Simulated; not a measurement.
# BN: a relaxation

Aim: for BN, find the bulk's equilibrium cell.

Program: an electronic-structure code. Level of theory: DFT PBE, scalar-relativistic, plane waves, PAW. These are calculated values, not measurements.

**The experiment to reproduce.**

Q: Is the gap direct or indirect, and at what energy does it appear?

A: In bulk crystals it is indirect. Photoluminescence at 8 K from crystals grown at high pressure and temperature shows phonon-assisted lines at 5.76, 5.79, 5.86 and 5.89 eV, which the authors take as proof of an indirect gap [3]. Reflectance of a bulk crystal at 10 K has a maximum at 6.1 eV, assigned to direct excitons [6]. A film laid down on sapphire by pulsed laser deposition absorbs most strongly near 214 nm at room temperature, and a Tauc plot was read as a direct gap of about 5.95 eV [8]. That reading is doubtful as a band gap, since the Tauc construction assumes band-to-band absorption without excitonic effects and the edge here is strongly excitonic. An exciton lies below the quasiparticle gap of its own kind, direct or indirect, by its binding energy, some tenths of an eV, and the phonon-assisted lines lie lower still by the energy of the emitted phonon.

Q: How wide are the valence bands?

A: Angle-resolved photoemission at 25 K, on a bulk-like flake exfoliated onto Nb-doped TiO₂, gives 6.8 eV for the π band and 19.4 eV for the π and σ bands together [5].

Q: What are the zone-centre phonon frequencies?

A: The high-frequency in-plane E₂g Raman mode lies at 1366.6 ± 0.2 cm⁻¹ as a mean over six bulk crystals [1], and at 1365.46 ± 0.04 cm⁻¹ in a floating-zone crystal of natural isotopic composition at 295 K [2]. The difference of 1.1 cm⁻¹ exceeds both stated errors and may come from spectrometer calibration. The interlayer shear mode of the same floating-zone crystal is at 51.78 ± 0.09 cm⁻¹ [2]. The infrared-active in-plane E₁u TO mode, fitted to room-temperature reflectance of three epitaxial films on sapphire between 8 and 60 nm thick, falls between 1367.15 and 1368.66 cm⁻¹ [7]; strain may contribute to this spread.

Q: How strongly do the layers bind?

A: Force microscopy on small mesas in ambient air at room temperature gives a cohesion energy of 0.326 ± 0.026 J/m² when the layers are pulled apart and 0.372 ± 0.015 J/m² when they are sheared [4]. The authors suggest that a little friction raises the shear result [4]. The first value is therefore the better one to set beside a calculated interlayer binding energy.

Q: What does pressure do?

A: Earlier work quoted in [3] found that the absorption edge moves down by 36 ± 1 meV/GPa up to 2.3 GPa. Other earlier measurements, also quoted there, show the high- and low-frequency E₂g modes rising by about 4 and 5 cm⁻¹/GPa between 0 and 11 GPa, and place the change to wurtzite BN near 13 GPa [3]. That pressure probably marks a kinetic onset on compression, so it is not a test of the enthalpy crossing between the two phases.

Sources

[1] "Raman Signature and Phonon Dispersion of Atomically Thin Boron Nitride" (2020, arXiv:2008.01656)
[2] "Growth of hexagonal BN crystals by traveling-solvent floating zone" (2024, arXiv:2412.17195)
[3] "Spontaneous emission of color centers at 4eV in hexagonal boron nitride under hydrostatic pressure" (2019, arXiv:1905.07985)
[4] "Direct measurements of interfacial adhesion in 2D materials and van der Waals heterostructures in ambient air" (2020, doi:10.1038/s41467-020-19411-7)
[5] "Electronic Structure of Exfoliated and Epitaxial Hexagonal Boron Nitride" (2018, arXiv:1807.11252)
[6] "Direct band-gap crossover in epitaxial monolayer boron nitride" (2019, doi:10.1038/s41467-019-10610-5)
[7] "Temperature induced giant shift of phonon energy in epitaxial boron nitride layers" (2022, arXiv:2204.12905)
[8] "Unidirectional domain growth of hexagonal boron nitride thin films" (2022, arXiv:2208.09469)

Compared below:

A printed reference work, textbook reports, for a bulk crystal of BN: lattice constant a 2.504 Å; lattice constant c 6.6612 Å.

The runs below are set against these values where they give the same quantity.

## (1) The system as given

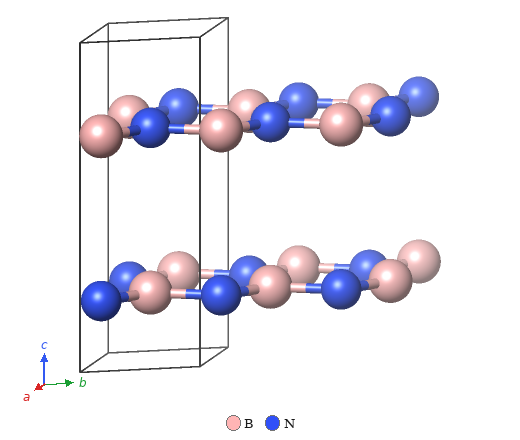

The starting structure, seen slightly off an axis (boron pink, nitrogen blue). 2×3×1 cells are drawn.

Coordinates:

```cif
data_structure
_symmetry_space_group_name_H-M 'P6_3/mmc'
_symmetry_Int_Tables_number 194
_cell_length_a 2.5040
_cell_length_b 2.5040
_cell_length_c 6.6612
_cell_angle_alpha 90.000
_cell_angle_beta 90.000
_cell_angle_gamma 120.000
_cell_volume 36.17
loop_
_atom_site_label
_atom_site_type_symbol
_atom_site_symmetry_multiplicity
_atom_site_Wyckoff_symbol
_atom_site_fract_x
_atom_site_fract_y
_atom_site_fract_z
_atom_site_occupancy
B1 B 2 c 0.33333 0.66667 0.25000 1
N1 N 2 d 0.33333 0.66667 0.75000 1
```

Source of the structure: the Crystallography Open Database.

## (2) Quick check of gap, pressure and forces

File input.yaml:

```yaml
crystal:
  lattice:
    - [2.5039917043, 0.0, 0.0]
    - [-1.2519958522, 2.1685204268, 0.0]
    - [0.0, 0.0, 6.6612]
  atoms:
    - { symbol: B, position: [0.3333333333, 0.6666666667, 0.25] }
    - { symbol: B, position: [0.6666666667, 0.3333333333, 0.75] }
    - { symbol: "N", position: [0.3333333333, 0.6666666667, 0.75] }
    - { symbol: "N", position: [0.6666666667, 0.3333333333, 0.25] }
basis:
  ecutwfc: 420
kpoints:
  mp_grid: { grid: [12, 12, 4] }
hamiltonian:
  xc: pbe
scf:
  occupations: { method: gaussian, width: 0.1 }
output:
  forces: true
  stress: true
  eigenvalues: true
```

On the command line:

```
dft run input.yaml --threads 1 --pin off --max-ram 2560MiB --backend cpu --events-out ev --progress --plain --runs-dir out
```

Output, shortened:

```text
[...]
SCF converged after 6 iterations
Free energy (F): -1084.809371 eV
[...]
E sigma→0 (E₀):  -1084.809371 eV
Fermi energy:    6.856453 eV
[...]
--- Forces (eV/Å), atoms counted from 1 ---
  atom   1  B      0.00000000    -0.00000000     0.00000000
  atom   2  B     -0.00000000     0.00000000     0.00000000
  atom   3  N      0.00000000    -0.00000000     0.00000000
  atom   4  N      0.00000000     0.00000000     0.00000000
[...]
--- Stress (GPa, compression-positive) ---
        3.559973      -0.000000       0.000000
       -0.000000       3.559973       0.000000
        0.000000       0.000000       2.839445
  P = ⅓ Tr σ = 3.3198 GPa (33.198 kbar)
--- Band table (eV; the first three rows and the last of 57) ---
  k-point 0: bands = ["-13.0801", "-12.7929", "-1.4869", "0.6055", "3.3832", "3.3832", "3.4179", "3.4179", "9.9557", "14.9918", "16.2893", "16.2893"]
[...]
```

It took 3.7 s on 1 thread of Oxide Virtual Turin-like (Zen 5), shared host; peak memory 0.35 GiB.

The probe gives pressure 3.3 GPa, largest force 0.00 eV/Å, gap on this mesh 4.29 eV.

(Part 1 of 3 ends here.)
